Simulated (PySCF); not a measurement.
**One shape, several levels: CO2 (carbon dioxide)**

Aim: a comparison of 6 runs (HF/STO-3G, HF/3-21G, PBE0/6-31G, B3LYP/6-31G*, TPSSh/def2-SVP, B3LYP/6-311G**) of CO2 (carbon dioxide). The job is set up through a Python script.

Program for the calculation: PySCF 2.14.0.

**Experimental background.**

High-resolution infrared absorption of the gas in a long-path cell gives band centres for ¹²C¹⁶O₂ of 1932.477 ± 0.004 cm⁻¹ (3ν₂) and 2076.890 ± 0.003 cm⁻¹ (ν₁+ν₂), two levels mixed by Fermi resonance [2]. The second lies a few hundredths of a cm⁻¹ above the position calculated in the same paper from earlier constants [2], more than its quoted error but immaterial for electronic structure. In ¹³C¹⁶O₂ the ν₁+ν₂ band is at 2037.093 ± 0.006 cm⁻¹ [2]. Hot bands of ¹²C¹⁶O₂, which are differences between excited levels, lie at 2093.356 ± 0.004 and 2129.769 ± 0.005 cm⁻¹ [2].

Rotational constants of the excited ¹²C¹⁶O₂ levels, for the c and d components of the l-doublets, are 0.390723 and 0.391677 cm⁻¹ (3ν₂) and 0.390377 and 0.391311 cm⁻¹ (ν₁+ν₂) [2]. The c component of ν₁+ν₂ in ¹³C¹⁶O₂ has 0.39004 cm⁻¹ [2], almost unchanged because carbon sits at the centre of mass. None of these is an equilibrium constant.

Coherent Raman spectra taken in a laminar methane/air diffusion flame show the ν₁/2ν₂ Fermi dyad at 1285 and 1388 cm⁻¹, with hot-band peaks at 1265 and 1409 cm⁻¹ [13]. Neither main peak is a pure symmetric stretch; the harmonic frequency falls between them.

Reference works give a C=O length of 1.162 Å from spectroscopy [9], an average dipole polarizability of 2.911 × 10⁻²⁴ cm³ [11] and a proton affinity of 540.5 kJ/mol [12]. For the gas they give a formation enthalpy of −94.1 kcal/mol at 298 K [4], a standard entropy of 213.6 J/(mol K) [14] and a room-temperature Cv of 6.86 cal/(mol K) [5].

Oxygen K-edge energies come from photoion yield, calibrated on X-ray emission of helium-like nitrogen, and carry ±0.04 eV. The main resonance is a barely resolved blend, fitted with O 1s→π* at 535.334 eV and a component tentatively assigned to 3sσ at 535.582 eV [3]. Rydberg peaks follow at 538.487 eV (3pπu) and 539.595 eV (3dπg) [8]. Between them, 538.720 eV is a blend of 3pσu and 3pπu, while 538.908 and 539.197 eV are both assigned to 4sσg with 3pσu [3], so these three test single transitions less sharply.

Complexation energies converted from infrared enthalpies in liquid argon are −19.8 ± 0.8 kJ/mol with trimethylamine, averaged over ¹²CO₂ and ¹³CO₂ [10], and −16.6 ± 0.8 kJ/mol with dimethyl ether, quoted from earlier work [10].

Two-photon photoelectron spectra from an X-ray laser put the double core-hole ionisation potentials at 1173.2 ± 1.6 eV (both holes in one O 1s shell) and 848.6 ± 1.6 eV (one each in O 1s and C 1s) [6]. Electron coincidence measurements place the former 3.75 ± 0.4 eV below its counterpart in CO [7].

The most doubtful value is the change of ¹³C shielding caused by helium at room temperature, 2.47 ± 0.21 ppm mL/mol after subtraction of an estimated bulk susceptibility term [1]. It stands well above the calculation in the same paper [1], by more than the errors given for the two.

Sources

[1] "Weak intermolecular interactions in gas-phase NMR" (2011, arXiv:1107.5261)
[2] "Absorption Bands of Carbon Dioxide From 5.3 to 4.6 Microns" (1963, doi:10.6028/jres.067A.020)
[3] "A new benchmark of soft X-ray transition energies of Ne, CO2, and SF6: paving a pathway towards ppm accuracy" (2022, doi:10.1140/epjd/s10053-022-00355-0)
[4] a printed reference work, on thermochemistry and bonding of p-block element oxides
[5] a printed reference work, on kinetic theory and specific heats of gases
[6] "Experimental Verification of the Chemical Sensitivity of Two-Site Double Core-Hole States Formed by an X-ray FEL" (2012, arXiv:1205.0423)
[7] "Specific chemical bond relaxation unravelled by analysis of shake-up satellites in the oxygen single site double core hole spectrum of CO$_2$" (2021, arXiv:2105.13918)
[8] "A new benchmark of soft X-ray transition energies of Ne, CO$_2$, and SF$_6$: paving a pathway towards ppm accuracy" (2022, arXiv:2203.03725)
[9] a printed reference work, on spectroscopic constants of small gas molecules
[10] "A Combined Experimental/Quantum-Chemical Study of Tetrel, Pnictogen, and Chalcogen Bonds of Linear Triatomic Molecules" (2021, doi:10.3390/molecules26226767)
[11] a printed reference work, on average electric dipole polarizabilities of molecules
[12] a printed reference work, on gas-phase proton affinities of small molecules
[13] "The ro-vibrational $\nu_2$ mode spectrum of methane investigated by ultrabroadband coherent Raman spectroscopy" (2023, arXiv:2307.12740)
[14] a printed reference work, on thermochemical and physical properties of inorganic compounds

This is context; the session makes no direct comparison.

## Step 1: Starting point

The species is CO2 (3 atoms), meant as a singlet with charge 0. As SMILES, `O=C=O`. Geometry: relaxed at PBE0-D4/def2-TZVP.

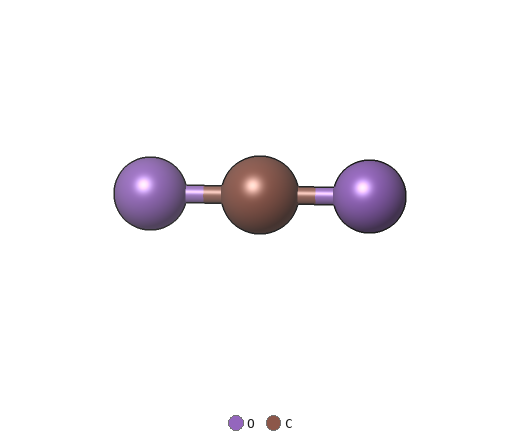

The structure, seen from a chosen angle (oxygen purple, carbon brown).

## Step 2: Energy and forces at HF/STO-3G (run 1)

input.py reads:

```python
import pyscf.grad
from pyscf import gto

system = gto.M(
    atom='''
O      0.371620    -1.091900     0.088230
C      0.000120     0.000050     0.000070
O     -0.371750     1.091850    -0.088290
''',
    basis='sto-3g',
    max_memory=1860,
    verbose=4,
    charge=0,
    spin=0,
)

mf = system.RHF()
mf.conv_tol = 1e-10
mf.kernel()
if not mf.converged:
    mf = mf.newton().run(mf.mo_coeff, mf.mo_occ)

energy = mf.e_tot
print(f'total energy: {energy:.8f} hartree')
grad = mf.Gradients().kernel()
dip = mf.dip_moment()
pop, q = mf.mulliken_pop()
```

The run is started by

```console
$ OMP_NUM_THREADS=1 python input.py
```

Log:

```text
PySCF version 2.14.0

[INPUT] num. atoms = 3
[INPUT] num. electrons = 22
[INPUT] charge = 0
[INPUT] spin (= nelec alpha-beta = 2S) = 0
[INPUT] symmetry False subgroup None
[INPUT] Mole.unit = angstrom
[INPUT] Symbol           X                Y                Z      unit          X                Y                Z       unit  Magmom
[INPUT]  1 O      0.371620000000  -1.091900000000   0.088230000000 AA    0.702260022411  -2.063391955413   0.166730535970 Bohr   0.0
[INPUT]  2 C      0.000120000000   0.000050000000   0.000070000000 AA    0.000226767135   0.000094486306   0.000132280829 Bohr   0.0
[INPUT]  3 O     -0.371750000000   1.091850000000  -0.088290000000 AA   -0.702505686807   2.063297469106  -0.166843919538 Bohr   0.0

nuclear repulsion = 58.5547118769778
number of shells = 9
number of NR pGTOs = 45
number of NR cGTOs = 15
basis = sto-3g
ecp = {}

******** <class 'pyscf.scf.hf.RHF'> ********
method = RHF
initial guess = minao
damping factor = 0
level_shift factor = 0
DIIS = <class 'pyscf.scf.diis.CDIIS'>
diis_start_cycle = 1
diis_space = 8
diis_damp = 0
SCF conv_tol = 1e-10
SCF conv_tol_grad = None
SCF max_cycles = 50
direct_scf = True
direct_scf_tol = 1e-13
Set gradient conv threshold to 1e-05
Initial guess from minao.
init E= -185.824054070745
  HOMO = -0.402042046284249  LUMO = 0.246801464547552  gap/eV = 17.65593
cycle= 1 E= -184.913871738604  delta_E= 0.91  |g|= 0.736  |ddm|=  2.8
  HOMO = -0.34652353674968  LUMO = 0.285639901502044  gap/eV = 17.20204
cycle= 2 E= -185.030279996385  delta_E= -0.116  |g|= 0.361  |ddm|= 1.18
  HOMO = -0.397643877267319  LUMO = 0.327228806440475  gap/eV = 19.72479
cycle= 3 E= -185.063648971041  delta_E= -0.0334  |g|= 0.0156  |ddm|= 0.384
  HOMO = -0.395140037568822  LUMO = 0.332770188580855  gap/eV = 19.80745
cycle= 4 E= -185.063756212747  delta_E= -0.000107  |g|= 0.00257  |ddm|= 0.0312
  HOMO = -0.394704861665824  LUMO = 0.331889038387494  gap/eV = 19.77163
cycle= 5 E= -185.063759865781  delta_E= -3.65e-06  |g|= 0.000697  |ddm|= 0.00661
  HOMO = -0.394740434073282  LUMO = 0.332070880935976  gap/eV = 19.77754
cycle= 6 E= -185.063760119893  delta_E= -2.54e-07  |g|= 3.92e-05  |ddm|= 0.00218
  HOMO = -0.394738813780348  LUMO = 0.332073975731387  gap/eV = 19.77758
cycle= 7 E= -185.063760120213  delta_E= -3.2e-10  |g|= 1.47e-05  |ddm|= 6.1e-05
  HOMO = -0.394738829126804  LUMO = 0.33207443427099  gap/eV = 19.77760
cycle= 8 E= -185.063760120276  delta_E= -6.24e-11  |g|= 3.7e-07  |ddm|= 1.69e-05
  HOMO = -0.394738931628542  LUMO = 0.332074799036118  gap/eV = 19.77761
Extra cycle  E= -185.063760120276  delta_E=    0  |g|= 1.74e-07  |ddm|= 5.86e-07
converged SCF energy = -185.063760120276
total energy: -185.06376012 hartree

******** <class 'pyscf.grad.rhf.Gradients'> for <class 'pyscf.scf.hf.RHF'> ********
unit = Eh/Bohr
--------------- RHF gradients ---------------
         x                y                z
0 O    -0.0261593341     0.0768159376    -0.0062145515
1 C     0.0000123572     0.0000249839     0.0000084905
2 O     0.0261469769    -0.0768409215     0.0062060610
----------------------------------------------
Dipole moment(X, Y, Z, Debye):  0.00051,  0.00023,  0.00028
 ** Mulliken pop  **
pop of  0 O 1s            1.99780
pop of  0 O 2s            1.85358
pop of  0 O 2px           1.53178
pop of  0 O 2py           1.28922
pop of  0 O 2pz           1.56168
pop of  1 C 1s            1.99561
pop of  1 C 2s            0.94886
pop of  1 C 2px           0.86980
pop of  1 C 2py           0.84472
pop of  1 C 2pz           0.87290
pop of  2 O 1s            1.99780
pop of  2 O 2s            1.85357
pop of  2 O 2px           1.53160
pop of  2 O 2py           1.28942
pop of  2 O 2pz           1.56165
 ** Mulliken atomic charges  **
charge of    0O =     -0.23406
charge of    1C =      0.46811
charge of    2O =     -0.23406
```

It took 1.9 s on 1 thread of Intel Xeon at 2.50GHz (Skylake/Cascade Lake), shared host; peak memory 0.12 GiB.

## Step 3: Energy and forces at HF/3-21G (run 2)

run.py reads:

```python
import pyscf.grad
from pyscf import gto

mol = gto.Mole()
mol.atom = '''
O      0.702260    -2.063392     0.166731
C      0.000227     0.000094     0.000132
O     -0.702506     2.063297    -0.166844
'''
mol.max_memory = 1860
mol.verbose = 4
mol.unit = 'bohr'
mol.basis = '3-21g'
mol.build()

myscf = mol.RHF()
myscf.conv_tol = 1e-10
myscf.kernel()
if not myscf.converged:
    myscf = myscf.newton().run(myscf.mo_coeff, myscf.mo_occ)

e_final = myscf.e_tot
print('E = %.10f Eh' % e_final)
grad = myscf.Gradients().kernel()
myscf.analyze()
```

The run is started by

```console
$ OMP_NUM_THREADS=1 python run.py
```

Log:

```text
PySCF version 2.14.0

[INPUT] num. atoms = 3
[INPUT] num. electrons = 22
[INPUT] charge = 0
[INPUT] spin (= nelec alpha-beta = 2S) = 0
[INPUT] symmetry False subgroup None
[INPUT] Mole.unit = bohr
[INPUT] Symbol           X                Y                Z      unit          X                Y                Z       unit  Magmom
[INPUT]  1 O      0.371619988141  -1.091900023595   0.088230245554 AA    0.702260000000  -2.063392000000   0.166731000000 Bohr   0.0
[INPUT]  2 C      0.000120123227   0.000049742658   0.000069851392 AA    0.000227000000   0.000094000000   0.000132000000 Bohr   0.0
[INPUT]  3 O     -0.371750165735   1.091849751760  -0.088290042579 AA   -0.702506000000   2.063297000000  -0.166844000000 Bohr   0.0

nuclear repulsion = 58.5547154356654
number of shells = 15
number of NR pGTOs = 45
number of NR cGTOs = 27
basis = 3-21g
ecp = {}

[... 37 lines left out ...]
converged SCF energy = -186.561252948362
[... 13 lines left out ...]
One-electron Energy =                 -371.089016345172752
[... 2 lines left out ...]
DFT Exchange-Correlation Energy =      -21.545137748732145
[... 4 lines left out ...]
MO #3   energy= -11.4225696279813  occ= 2
[... 2 lines left out ...]
MO #6   energy= -0.772101453223017 occ= 2
[... 2 lines left out ...]
MO #9   energy= -0.721748475619822 occ= 2
[... 2 lines left out ...]
MO #12  energy= 0.210209481429327  occ= 0
[... 2 lines left out ...]
MO #15  energy= 0.670393261439307  occ= 0
[... 2 lines left out ...]
MO #18  energy= 1.21150622452483   occ= 0
[... 2 lines left out ...]
MO #21  energy= 1.73507450477808   occ= 0
MO #22  energy= 1.82439990388665   occ= 0
MO #23  energy= 1.84901151219372   occ= 0
MO #24  energy= 1.94975475840817   occ= 0
MO #25  energy= 1.94975476723495   occ= 0
MO #26  energy= 3.33033091408074   occ= 0
MO #27  energy= 3.9369849727493    occ= 0
 ** Mulliken pop on meta-lowdin orthogonal AOs  **
 ** Mulliken pop  **
pop of  0 O 1s            1.99974
pop of  0 O 2s            1.66518
pop of  0 O 3s            0.00637
pop of  0 O 2px           1.58936
pop of  0 O 2py           1.47067
pop of  0 O 2pz           1.60397
pop of  0 O 3px           0.00188
pop of  0 O 3py           0.00215
pop of  0 O 3pz           0.00185
pop of  1 C 1s            1.99985
pop of  1 C 2s            0.79635
pop of  1 C 3s            0.01587
pop of  1 C 2px           0.79396
pop of  1 C 2py           0.86120
pop of  1 C 2pz           0.78565
pop of  1 C 3px           0.00770
pop of  1 C 3py           0.05525
pop of  1 C 3pz           0.00182
pop of  2 O 1s            1.99974
pop of  2 O 2s            1.66517
pop of  2 O 3s            0.00637
pop of  2 O 2px           1.58924
pop of  2 O 2py           1.47080
pop of  2 O 2pz           1.60396
pop of  2 O 3px           0.00188
pop of  2 O 3py           0.00215
pop of  2 O 3pz           0.00185
 ** Mulliken atomic charges  **
charge of    0O =     -0.34117
charge of    1C =      0.68234
charge of    2O =     -0.34117
Dipole moment(X, Y, Z, Debye):  0.00067,  0.00029,  0.00036
```

Wall time 2 s (1 thread of Intel Xeon at 2.50GHz (Skylake/Cascade Lake), shared host); peak memory 0.12 GiB.

Runs 3 to 5 aren't shown in full; the table further down has their settings and results.

## Step 4: Energy and forces at B3LYP/6-311G(d,p) (run 6)

input.py reads:

```python
import pyscf.grad
from pyscf import gto, dft

mol = gto.M(
    atom=[
    ('O', (0.371620, -1.091900, 0.088230)),
    ('C', (0.000120, 0.000050, 0.000070)),
    ('O', (-0.371750, 1.091850, -0.088290)),
],
    basis='6-311g**',
    max_memory=1860,
    verbose=4,
)

mf = dft.RKS(mol)
mf.xc = 'b3lyp'
mf.grids.level = 5
mf.conv_tol = 1e-10
mf.kernel()
if not mf.converged:
    mf = mf.newton().run(mf.mo_coeff, mf.mo_occ)

etot = mf.e_tot
print('E(%s) = %.9f' % ('B3LYP', etot))
grad = mf.Gradients().kernel()
dip = mf.dip_moment()
pop, q = mf.mulliken_pop()
```

The run is started by

```console
$ OMP_NUM_THREADS=1 python input.py
```

Log:

```text
PySCF version 2.14.0

[INPUT] num. atoms = 3
[INPUT] num. electrons = 22
[INPUT] charge = 0
[INPUT] spin (= nelec alpha-beta = 2S) = 0
[INPUT] symmetry False subgroup None
[INPUT] Mole.unit = angstrom
[INPUT] Symbol           X                Y                Z      unit          X                Y                Z       unit  Magmom
[INPUT]  1 O      0.371620000000  -1.091900000000   0.088230000000 AA    0.702260022411  -2.063391955413   0.166730535970 Bohr   0.0
[INPUT]  2 C      0.000120000000   0.000050000000   0.000070000000 AA    0.000226767135   0.000094486306   0.000132280829 Bohr   0.0
[INPUT]  3 O     -0.371750000000   1.091850000000  -0.088290000000 AA   -0.702505686807   2.063297469106  -0.166843919538 Bohr   0.0

nuclear repulsion = 58.5547118769778
number of shells = 24
number of NR pGTOs = 93
number of NR cGTOs = 54
basis = 6-311g**
ecp = {}

[... 51 lines left out ...]
converged SCF energy = -188.641083416111
[... 11 lines left out ...]
Dipole moment(X, Y, Z, Debye):  0.00047,  0.00023,  0.00026
[... 19 lines left out ...]
pop of  1 C 1s            1.10366
pop of  1 C 2s            0.88408
pop of  1 C 3s            0.80960
pop of  1 C 4s            0.12106
pop of  1 C 2px           0.19141
pop of  1 C 2py           0.29158
pop of  1 C 2pz           0.17902
pop of  1 C 3px           0.42393
pop of  1 C 3py           0.42946
pop of  1 C 3pz           0.42325
pop of  1 C 4px           0.19187
pop of  1 C 4py           0.02255
pop of  1 C 4pz           0.21281
pop of  1 C 3dxy          0.06723
pop of  1 C 3dyz          0.07801
pop of  1 C 3dz^2         0.01198
pop of  1 C 3dxz          0.00949
pop of  1 C 3dx2-y2       0.05313
pop of  2 O 1s            1.08394
pop of  2 O 2s            0.90904
pop of  2 O 3s            1.02632
pop of  2 O 4s            0.80700
pop of  2 O 2px           0.32887
pop of  2 O 2py           0.31106
pop of  2 O 2pz           0.33109
pop of  2 O 3px           0.67259
pop of  2 O 3py           0.63820
pop of  2 O 3pz           0.67687
pop of  2 O 4px           0.51715
pop of  2 O 4py           0.39109
pop of  2 O 4pz           0.53276
pop of  2 O 3dxy          0.00650
pop of  2 O 3dyz          0.00543
pop of  2 O 3dz^2         0.00249
pop of  2 O 3dxz          0.00066
pop of  2 O 3dx2-y2       0.00686
 ** Mulliken atomic charges  **
charge of    0O =     -0.24795
charge of    1C =      0.49590
charge of    2O =     -0.24795
```

Run time: 12 s. Hardware: 1 thread of Intel Xeon at 2.50GHz (Skylake/Cascade Lake), shared host; peak memory 0.55 GiB.

## Step 5: All runs side by side

| run | level | integration grid | energy (Eh) | dipole moment (D) | HOMO energy (eV) | LUMO energy (eV) | wall time |
| --- | --- | --- | --- | --- | --- | --- | --- |
| 1 | HF/STO-3G | – | -185.063760 | 0.00 | -10.74 | 9.04 | 1.9 s |
| 2 | HF/3-21G | – | -186.561253 | 0.00 | -14.19 | 5.72 | 2 s |
| 3 | PBE0/6-31G | 5 | -188.294342 | 0.00 | -10.51 | 0.74 | 7.2 s |
| 4 | B3LYP/6-31G* (spherical functions) | 5 | -188.576883 | 0.00 | -10.06 | 1.06 | 9.3 s |
| 5 | TPSSh/def2-SVP | 5 | -188.444938 | 0.00 | -9.57 | 0.69 | 14 s |
| 6 | B3LYP/6-311G** | 5 | -188.641083 | 0.00 | -10.26 | 0.87 | 12 s |

## Step 6: Outcome

| quantity | value |
| --- | --- |
| run 6: total energy | -188.64108 Eh |
| run 6: dipole moment | 0.00 D |
| run 6: HOMO energy | -10.26 eV |
| run 6: LUMO energy | 0.87 eV |
| run 6: HOMO–LUMO gap | 11.13 eV |
| run 6: largest force on an atom | 0.413 eV/Å |

The HOMO–LUMO gap runs from 10.26 eV (TPSSh/def2-SVP) to 19.91 eV (HF/3-21G). The two ends differ in method and basis. Totals of different functionals can't be ranked against each other. In run 1 the basis is minimal, so the values are rough. All runs together took 47 s, the longest 14 s.
